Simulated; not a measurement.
**BH (SMILES [BH]): levels of theory compared**

Aim: a comparison of 6 runs (PBE/3-21G, revPBE/3-21G, revPBE/def2-TZVP, CCSDT/def2-TZVP, CCSD(T)/3-21G, UCCSD(T)/3-21G) of BH. 

The results are computed with an electronic-structure code.

60 further runs of the same task are left out: 60 set aside as unsound or not needed.

**What is known from experiment.**

The sharpest test is rotational. For ¹¹BH in its ground state, X¹Σ⁺ (v=0), the J=1–0 transition lies at 708309.211 MHz with hyperfine structure removed, uncertain by 9 kHz [5]. It was measured by millimetre-wave spectroscopy with fluorescence detection, in a supersonic beam made by photodissociating diborane in argon [5]. The frequency is close to 2B₀, not B₀ itself.

The same work gives ground-state ¹¹B constants: a quadrupole coupling eq₀Q of −6.43 ± 0.05 MHz and a nuclear spin-rotation constant of 0.410 ± 0.005 MHz [5]. Both test a calculation to about 1%.

Constants for the excited A¹Π (v=0) state come from fitting six components to the optical R(0) line [5] and are much coarser. The ¹¹B quadrupole couplings are eq₀Q = 30 ± 6 MHz and eq₂Q = −27 ± 6 MHz [5], good only for a rough comparison, and the sign and size of eq₂Q depend on the convention used to define it. The nuclear spin–electron orbital constants are 108 ± 11 MHz for ¹¹B and 36 ± 5 MHz for ¹H [5].

Reference works give a bond length of 1.232 Å [4] or 1.233 Å [6], and a harmonic frequency ωₑ of 2366.9 cm⁻¹ [4]. The latter compares directly with a computed harmonic frequency, not with an observed fundamental.

The compiled thermochemistry is looser. The standard enthalpy of formation of the gas is given as 443 ± 8 kJ/mol [1]; an older figure is 449.61 kJ/mol at 298 K [2, 3], with 446.4 kJ/mol at 0 K [3]. The older 298 K figure falls within the uncertainty of the first, so these values cannot separate methods that differ by a few kJ/mol.

The compiled bond enthalpy at 298 K is 79 ± 1 kcal/mol [7], and the atomization energy is 79.1 kcal/mol [8]. Both are old and appear low, since later work gives about 82 kcal/mol.

Zero-point motion, absent from a static calculation, lowers the dissociation energy by roughly 3 kcal/mol and the rotational frequency by roughly 2%.

Sources

[1] a printed reference work, on thermochemical and electrochemical data tables
[2] a printed reference work, on thermochemical data of aluminium and boron compounds
[3] a printed reference work, on gas-phase heats of formation of small molecules
[4] a printed reference work, on ab initio calculations of small molecule properties
[5] "Vibrational branching ratios and hyperfine structure of $^{11}$BH and its suitability for laser cooling" (2014, arXiv:1404.6174)
[6] a printed reference work, on bond force constants and lengths of diatomic molecules
[7] a printed reference work, on ionic radii and diatomic bond strengths tables
[8] a printed reference work, on bond energies and atomization of binary compounds

The runs below aren't set against these values.

### Step 1. Starting point

BH has 2 atoms, charge 0, and is taken as a singlet. As SMILES, `[BH]`. The H2–B1 distance was set to 1.540 Å, away from the relaxed value.

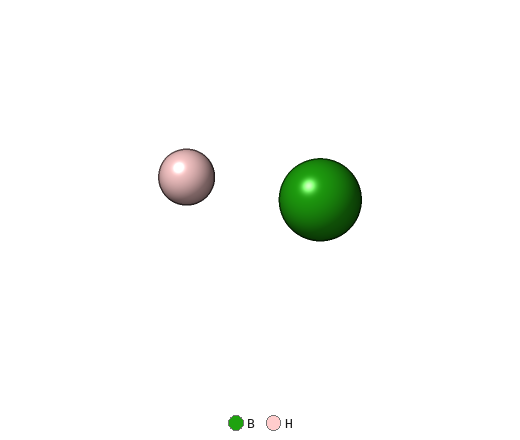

The structure, seen from a chosen angle (boron green, hydrogen pink).

### Step 2. The energy at PBE/3-21G (run 1)

job.yaml

```yaml
basis:
  gaussian: {orbitals: 3-21G.json}
crystal:
  periodic: [false, false, false]
  atoms:
    - {symbol: B, position_ang: [0.000000, 0.000000, -0.308100]}
    - {symbol: H, position_ang: [0.000000, 0.000000, 1.232400]}
hamiltonian: {xc: pbe}
accuracy: high
```

The basis set 3-21G is read from a file made from the Basis Set Exchange's data (not shown).

Command:

```sh
$ dft run job.yaml --threads 1 --pin off --max-ram 2610MiB --events-out events.jsonl --progress --plain --runs-dir runs
```

Standard output:

```text
Warning: RAYON_NUM_THREADS=1 ignored (pool sized by the plan → 1); use --threads N
Functional definition: PBE
  name "PBE"
  parameter kappa = 0.804
  parameter beta = 0.06672455060314922
  exchange = pbe_x(kappa = kappa, mu = beta*pi^2/3)
  correlation = pbe_c(beta = beta)
210 factors; integrals over basis functions are off by at most 3.1e-9 eV
mean field evaluation 1: about -682.1423 eV, gradient 4.8e0 eV
mean field evaluation 2: about -682.2032 eV, gradient 2.7e0 eV
mean field evaluation 4: about -682.2397 eV, gradient 1.5e-2 eV
mean field evaluation 8: about -682.2338 eV, gradient 7.6e-6 eV
mean field evaluation 16: about -682.2338 eV, gradient 3.6e-8 eV
mean field -682.23382996 eV, -25.0716308163 hartree, gradient 3.6e-8 eV, S^2 0.000000; 0 other end points of the search recorded, 0 dependent functions left out
reference -682.23383166 eV, -25.0716308788 hartree; 3, 3 occupied and 8, 8 virtual orbitals, 210 factors
Total energy: -682.23383166 eV, -25.0716308788 hartree
```

Wall time 0.24 s (1 thread of Arm Neoverse V1, shared host).

### Step 3. A single-point energy at revPBE/3-21G (run 2)

in.yaml

```yaml
crystal:
  periodic: [false, false, false]
  atoms:
    - {symbol: B, position_ang: [0.000000, 0.000000, -0.308100]}
    - {symbol: H, position_ang: [0.000000, 0.000000, 1.232400]}
basis:
  gaussian:
    orbitals: 3-21G.json
hamiltonian:
  xc: {name: revPBE}
accuracy: high
```

The basis set 3-21G is read from a file made from the Basis Set Exchange's data (not shown).

Command:

```sh
$ dft run in.yaml --threads 1 --pin off --max-ram 2610MiB --events-out events.jsonl --progress --plain --runs-dir runs
```

Standard output:

```text
Warning: RAYON_NUM_THREADS=1 ignored (pool sized by the plan → 1); use --threads N
Functional definition: revPBE
  name "revPBE"
  parameter kappa = 1.245
[... 3 set-up lines as earlier in the session ...]
210 factors; integrals over basis functions are off by at most 3.1e-9 eV
mean field evaluation 1: about -683.3765 eV, gradient 5.0e0 eV
mean field evaluation 2: about -683.4215 eV, gradient 3.5e0 eV
mean field evaluation 4: about -683.4809 eV, gradient 1.6e-2 eV
mean field evaluation 8: about -683.4746 eV, gradient 2.0e-5 eV
mean field evaluation 16: about -683.4746 eV, gradient 6.0e-8 eV
mean field -683.47463588 eV, -25.1172295928 hartree, gradient 6.0e-8 eV, S^2 0.000000; 0 other end points of the search recorded, 0 dependent functions left out
reference -683.47463799 eV, -25.1172296706 hartree; 3, 3 occupied and 8, 8 virtual orbitals, 210 factors
Total energy: -683.47463799 eV, -25.1172296706 hartree
```

Run time: 0.24 s. Hardware: 1 thread of Arm Neoverse V1, shared host.

Runs 3 to 5 aren't shown in full; the table further down has their settings and results.

### Step 4. The energy at UCCSD(T)/3-21G (run 6)

in.yaml

```yaml
crystal:
  periodic: [false, false, false]
  atoms:
    - symbol: B
      position_ang: [0.000000, 0.000000, -0.308100]
    - symbol: H
      position_ang: [0.000000, 0.000000, 1.232400]
basis:
  gaussian: {orbitals: 3-21G.json}
magnetization: {spin_polarized: true}
scf: {omitted_lower_state_checks: [cluster_reference, increment]}
accuracy: high
correlation: {method: ccsd_t, frozen_orbitals: {B: 1, H: 0}}
```

The basis set 3-21G is read from a file made from the Basis Set Exchange's data (not shown).

Command:

```sh
$ dft run in.yaml --threads 1 --pin off --max-ram 2610MiB --events-out events.jsonl --progress --plain --runs-dir runs
```

Standard output:

```text
Warning: RAYON_NUM_THREADS=1 ignored (pool sized by the plan → 1); use --threads N
[... 13 lines left out ...]
1 core orbitals not correlated: weight in the atoms' cores, before any rotation towards them, 1.000 or more for the frozen orbitals, at most 0.000 for the correlated occupied ones
[... 32 lines left out ...]
Total energy: -680.92519282 eV, -25.0235392886 hartree
Checks for a lower state left out: cluster_reference, increment
```

Wall time 0.2 s (1 thread of Arm Neoverse V1, shared host).

### Step 5. Overview of the runs

| run | level | frozen core orbitals | energy (Eh) | wall time |
| --- | --- | --- | --- | --- |
| 1 | PBE/3-21G | – | -25.071631 | 0.24 s |
| 2 | revPBE/3-21G | – | -25.117230 | 0.24 s |
| 3 | revPBE/def2-TZVP | – | -25.268185 | 0.46 s |
| 4 | CCSDT/def2-TZVP | 1 | -25.208914 | 0.83 s |
| 5 | CCSD(T)/3-21G | 1 | -25.023545 | 0.12 s |
| 6 | UCCSD(T)/3-21G | 1 | -25.023539 | 0.2 s |

### Step 6. Outcome

| quantity | value |
| --- | --- |
| run 6: total energy | -25.02354 Eh |
| run 6: correlation energy (1 core orbital frozen) | -65.3 mEh |
| run 6: (T) correction | -0.83 mEh |
| run 6: ⟨S²⟩ of the reference determinant | 0.344 |
| run 6: T1 diagnostic | 0.138 |

**Reading.** Totals of different functionals can't be ranked against each other. In runs 4, 5 the log says that unrestricted orbitals would lower the reference, so the values rest on an unstable closed-shell determinant (other closed-shell runs at this shape may share the fault). Spin contamination of the reference: run 6 ⟨S²⟩ = 0.34. All runs together took 2.1 s, the longest 0.83 s.
